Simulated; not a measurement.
# Sn: the cost of one run

Computed with an electronic-structure code (DFT PBEsol, scalar-relativistic, plane waves, PAW, unless a step's input says otherwise).

3 further runs of the same task are left out: 3 set aside as unsound or not needed.

**1. The system as given**

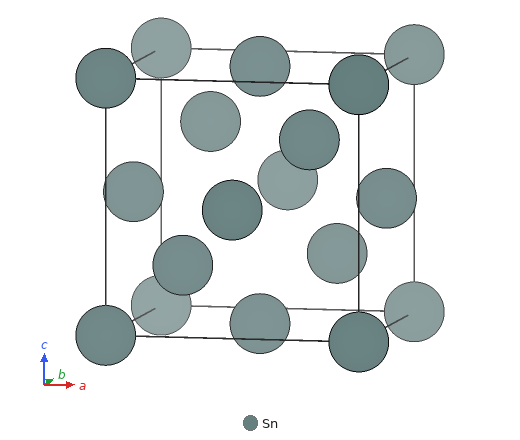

The starting structure, seen slightly off an axis (tin teal). Atoms on the faces are drawn again on the opposite ones. The cell drawn here is the conventional one.

As a file:

```
CELL_PARAMETERS angstrom
0.00000 3.27035 3.27035
3.27035 0.00000 3.27035
3.27035 3.27035 0.00000
ATOMIC_POSITIONS crystal
Sn 0.00000 0.00000 0.00000
Sn 0.25000 0.25000 0.25000
```

It goes back to an entry of the Materials Project.

It is the result of an earlier relaxation at this level (volume 34.98 Å³/atom; gap on the mesh: none (metal)).

The other end member, Si, was computed beforehand with the same settings: E(σ→0) = -1242.9850 eV for 2 atoms, gap 0.46 eV on its own mesh.

**2. A common cell for all compositions**

All compositions use one supercell of 4 atoms, with rows 0 0 1; 1 -1 0; 1 1 -1 in vectors of the cell above. It holds 4 Sn sites. Each start interpolates cell and positions linearly between the end members.

**3. End member Sn in the supercell**

Contents of input.yaml:

```yaml
crystal:
  lattice:
    - [3.2703517031, 3.2703517031, 0.0]
    - [-3.2703517031, 3.2703517031, 0.0]
    - [0.0, 0.0, 6.5407034062]
  atoms:
    - { symbol: Sn, position: [0.0, 0.0, 0.0] }
    - { symbol: Sn, position: [0.5, 0.5, 0.5] }
    - { symbol: Sn, position: [0.5, 0.0, 0.25] }
    - { symbol: Sn, position: [0.0, 0.5, 0.75] }
basis:
  ecutwfc: 420
kpoints:
  mp_grid: { grid: [10, 10, 8] }
hamiltonian:
  xc: pbesol
scf:
  occupations: { method: gaussian, width: 0.1 }
output:
  forces: true
  stress: true
  eigenvalues: true
relax:
  adjacent_minimum: "off"
  f_tol: 0.015
  max_steps: 60
  cell: { stress_tol: 0.15 }
```

Run with:

```
$ dft run input.yaml --threads 1 --pin off --max-ram 2560MiB --backend cpu --events-out ev --progress --plain --runs-dir out
```

**Question.** How long does this run take on 1 thread of AMD EPYC 9R45 (Zen 5), shared host, and how much memory does it need?

About 17 s, with a peak of 0.67 GiB.
